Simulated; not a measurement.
# GaAs: C on an As site, part 4 of 4

What does a C on an As site cost in GaAs, and how do its neighbours move? It is set in a cell of 32 host atoms, in the charges 0, -1.

DFT LDA, scalar-relativistic, plane waves, PAW.

## 13. The output, continued: C on a As site (c), charge -1, atoms relaxed at the host's cell

The log, continued:

```text
--- Forces (eV/Å), atoms counted from 1 ---
  atom   1  Ga    -0.00146686     0.00602362     0.00403969
  atom   2  Ga     0.00114301    -0.00325509     0.00131668
  atom   3  Ga     0.00045773     0.00100697     0.00065977
  atom   4  Ga     0.00014797    -0.00034039    -0.00188632
  atom   5  Ga     0.00246735    -0.00544480    -0.00058126
  atom   6  Ga    -0.00132786     0.00250980    -0.00106479
  atom   7  Ga     0.00015239     0.00453758    -0.00131650
  atom   8  Ga     0.00165266     0.00114964    -0.00078893
  atom   9  Ga    -0.00352424    -0.00175782    -0.00025611
  atom  10  Ga     0.00102658     0.00539969    -0.00251162
  atom  11  Ga    -0.00026878    -0.00149660     0.00491996
  atom  12  Ga    -0.00099283     0.00042644    -0.00091426
  atom  13  Ga    -0.00143322    -0.00481093     0.00009772
  atom  14  Ga     0.00952959    -0.00282755    -0.00304676
  atom  15  Ga     0.00249506     0.00118439     0.00022538
  atom  16  Ga    -0.00529822    -0.00085181     0.00003835
  atom  17  C      0.00022310     0.00240591    -0.00302113
  atom  18  As    -0.00257406     0.00688810    -0.00408786
  atom  19  As     0.00074988     0.00171372    -0.00908059
  atom  20  As     0.00252551    -0.00123959     0.00507084
  atom  21  As     0.00298065    -0.00406138     0.00362967
  atom  22  As    -0.00380488     0.00211445     0.00380749
  atom  23  As     0.00266126    -0.00787313     0.00277646
  atom  24  As     0.00649144     0.00049397    -0.00076048
  atom  25  As    -0.00130369    -0.00558155    -0.00588988
  atom  26  As     0.00350876    -0.00085429     0.00316653
  atom  27  As     0.00337672    -0.00722300    -0.00003860
  atom  28  As    -0.00483481    -0.00275010    -0.00145708
  atom  29  As     0.00529111     0.00488209     0.00026035
  atom  30  As     0.00042262     0.00240004     0.00241371
  atom  31  As    -0.01100550     0.00723144    -0.00047343
  atom  32  As    -0.00959658    -0.00011411     0.00486313
  max |Σ_I F_I| component: 1.28e-4 eV/Å
--- Charged-cell corrections in eV (Makov–Payne, q = -1.000 e, ε = 15.826) ---
  F (periodic)     = -131154.664670  (uncorrected; the corrections below are reported, never added to it)
  E_corr1          = +0.147738  (monopole, q²α_M/2εL)
  F Makov-Payne    = -131154.516933  (F + E_corr1; no measured alignment; for a localised charge, not one spread in a band: unchecked)
  no potential alignment in this run, which stands beside a crystal: run the host's input off dft write-host-input, and read the two finished runs by dft place-levels (neither reads a slab, a wire or a sheet, whose cell leaves a vacuum)
--- Band table (eV) ---
[... 1 line left out ...]
--- Relaxed structure (4 steps of the walk, 4 accepted, 0 SCFs on fresh bases) ---
  F+E_penalty+E_count = -131154.66467032 eV   max|allowed force component| = 1.100e-2 eV/Å
  atoms:
    - { symbol: Ga, position: [0.4998338563680078, 0.7920760149880022, 0.7500948687354156] }
    - { symbol: Ga, position: [0.754892857219396, 0.7544622472039715, 0.5038814230979504] }
    - { symbol: Ga, position: [0.745712978944973, 0.5019275158684218, 0.7499566317324019] }
    - { symbol: Ga, position: [-0.0018495114496623333, 0.7450776214115136, 0.2486367569466004] }
    - { symbol: Ga, position: [-0.0016925700838378598, 0.4990935396796709, 0.49501777173988193] }
    - { symbol: Ga, position: [0.0012036818667932048, 0.24667959516363092, 0.7503203775477988] }
    - { symbol: Ga, position: [0.2535142856105451, 0.7545556494685028, 0.00529106323995257] }
    - { symbol: Ga, position: [0.24440200390134476, 0.4991912478482585, 0.24877106360756915] }
    - { symbol: Ga, position: [0.2536131264188341, 0.25575584891789105, 0.5039949330419444] }
    - { symbol: Ga, position: [0.29111346729840915, 0.0005380010062087381, 0.749872043466238] }
    - { symbol: Ga, position: [0.49958662886469196, 0.5020731210342273, -0.003541528320461114] }
    - { symbol: Ga, position: [0.49984816100535, 0.24654357465757454, 0.2513502918017435] }
    - { symbol: Ga, position: [0.49963584283484025, 0.00042185629139866385, 0.5413659101836569] }
    - { symbol: Ga, position: [0.7080534251621224, 0.20911448173078223, -0.04170214064967914] }
    - { symbol: Ga, position: [0.7457258711441535, 0.0005714566334975024, 0.2513697609661197] }
    - { symbol: Ga, position: [0.0011251291094932767, 0.0005104563245327022, -0.003519422965190313] }
    - { symbol: C, position: [0.49964188061450276, 0.0004758576917460594, 0.7498918346270343] }
    - { symbol: As, position: [0.7434851343932259, 0.0006708180731285068, 0.5043184312984249] }
    - { symbol: As, position: [0.7434771113046108, 0.754851233271921, 0.7500283658268831] }
    - { symbol: As, position: [-0.0003949089146751683, 0.00044404184924021206, 0.25025106288094356] }
    - { symbol: As, position: [0.010145198006299636, 0.7567427026920867, 0.5064074108092508] }
    - { symbol: As, position: [-0.00029679743499365363, 0.5005352146034969, 0.750301285204533] }
    - { symbol: As, position: [0.2538429616368201, 0.0005791912535750288, -0.006366492495081727] }
    - { symbol: As, position: [0.2559033088728214, 0.7568398900653981, 0.2605030383618217] }
    - { symbol: As, position: [0.2560292209536089, 0.5110582710893224, 0.5064909982076213] }
    - { symbol: As, position: [0.2540046478907971, 0.24431007533781862, 0.7501689420855456] }
    - { symbol: As, position: [0.49952569101768, 0.7548018826567449, -0.006301294393460097] }
    - { symbol: As, position: [0.4996702279107022, 0.5004607256100736, 0.2502420451583117] }
    - { symbol: As, position: [0.4996700142492917, 0.24413929997007425, 0.5041474247038171] }
    - { symbol: As, position: [0.7452021932198301, 0.48999834970860046, -0.0043103447292105745] }
    - { symbol: As, position: [0.7457223309509602, 0.24641319031486592, 0.2394245142550071] }
    - { symbol: As, position: [-0.010873957486935343, 0.2462675065838239, -0.003934819973384213] }
```

Run time: 19 s. Hardware: 4 threads of Arm Neoverse V1, shared host; peak memory 0.88 GiB.

The steps of the relaxation:

```tsv
step	energy from step 1 (eV/cell)	largest force component (eV/Å)
1	0.0000	0.5456
2	-0.0673	0.3157
3	-0.0781	0.0110
4	-0.0781	0.0110
```

Step 1 is the start. Step 4 solves the same geometry again.

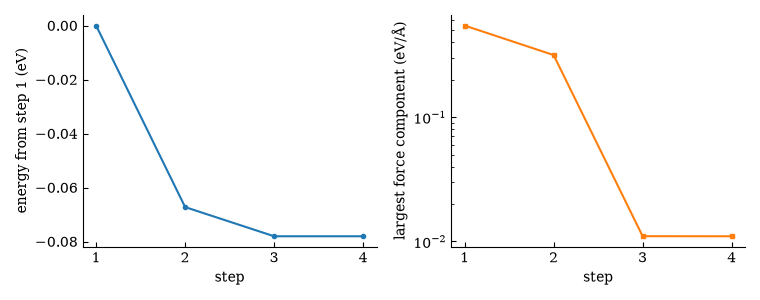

Energy and largest force along the relaxation.

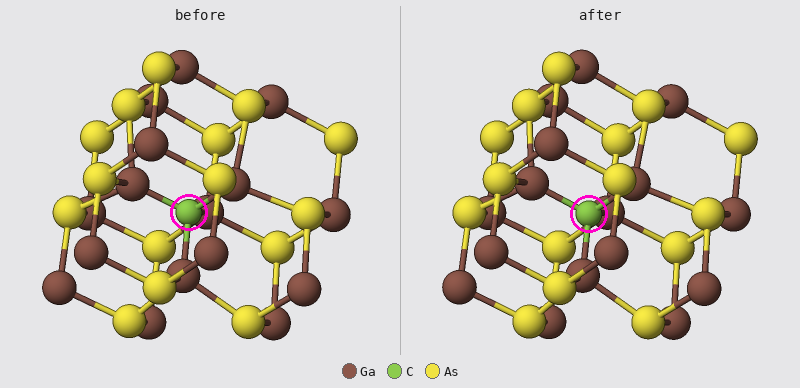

Before and after, at one scale. Each atom of the cell is drawn once, at one copy chosen for all pictures, so bonds across the cell's faces may be missing.

The atom that moved most is Ga14, by 0.05 Å.

## 14. Putting the energies together

| charge | E(defect cell) - E(host) (eV) | image and alignment correction (eV) | over the neutral state, Fermi level at the valence top (eV) | formation energy (eV) | moment over the host's (μB) | largest move (Å) | neighbours |
| --- | --- | --- | --- | --- | --- | --- | --- |
| 0 | 4532.969 | 0.000 | 0.000 | 2.28 | 0.99 | 0.41 | 3 Ga at 2.02 Å, 1 Ga at 2.04 Å |
| -1 | 4541.051 | 0.412 | 0.256 | 2.54 | 0.00 | 0.40 | 4 Ga at 2.02 Å |

Atoms are taken from and returned to the elements' standard states: As -4773.670 eV, C -242.984 eV an atom at this level. Charged cells are corrected for image charges with the static dielectric tensor and aligned with the host's potential at far atoms (dft place-levels); the valence top of the host lies at 8.238 eV on the runs' scale, and no band-filling term is added.

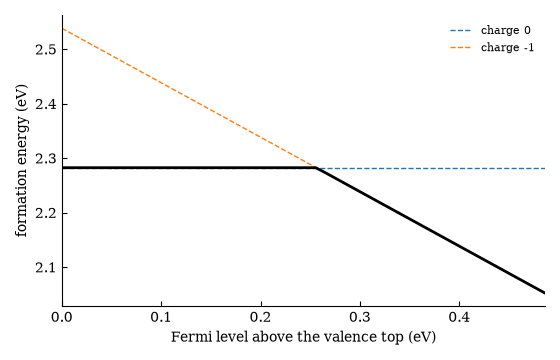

Energy of each charge state across the host's gap; the heavy line is the lowest.

## 15. Summary of results

The summary covers parts 1 to 4. Changes of volume or cell count from the first structure of part 1.

| quantity | value |
| --- | --- |
| relaxed cell (conventional) | a = 5.603 Å, b = 5.603 Å, c = 5.603 Å, α = 90.00°, β = 90.00°, γ = 90.00° |
| space group (0.01 Å) | F-43m (No. 216) |
| volume | 21.99 Å³/atom |
| formation energy (elements from runs with the same settings, not shown) | -0.32 eV/atom |
| host gap | 0.49 eV |
| formation energy, neutral (Γ alone, not converged) | 2.28 eV |
| moment, neutral (Γ alone) | 0.99 μB |
| nearest atoms after relaxation, one image of each, neutral | 3 Ga at 2.02 Å, 1 Ga at 2.04 Å |
| level (0/-1) above the valence top | 0.26 eV |
| step 5, run with xc_grid 1 (against step 4) | 0.0 meV/atom |

The relaxed volume is 7.5 % smaller than at the start. Measured lattice constant a of GaAs: 5.65325 Å (298 K; a printed reference work, textbook). This calculation gives 5.603 Å (-0.9 %). That is the cell relaxed with LDA, without thermal expansion or zero-point motion. The zone centre alone is far too coarse a mesh for this cell, so these numbers show that error and are not the defect's properties. The neutral defect changes the cell's moment by 0.99 μB. Among the charges computed the stable one is 0 at the valence top, changing to -1 at 0.26 eV, in a gap of 0.49 eV. The alignment term, up to 0.26 eV here, is marked as doubtful by the program in a cell of this size. Levels are placed in the host's Kohn-Sham gap, which is usually too small at this level and squeezes them. With 32 host sites the defect feels its images, so energies are good to tenths of an eV at best. Other minima may exist.
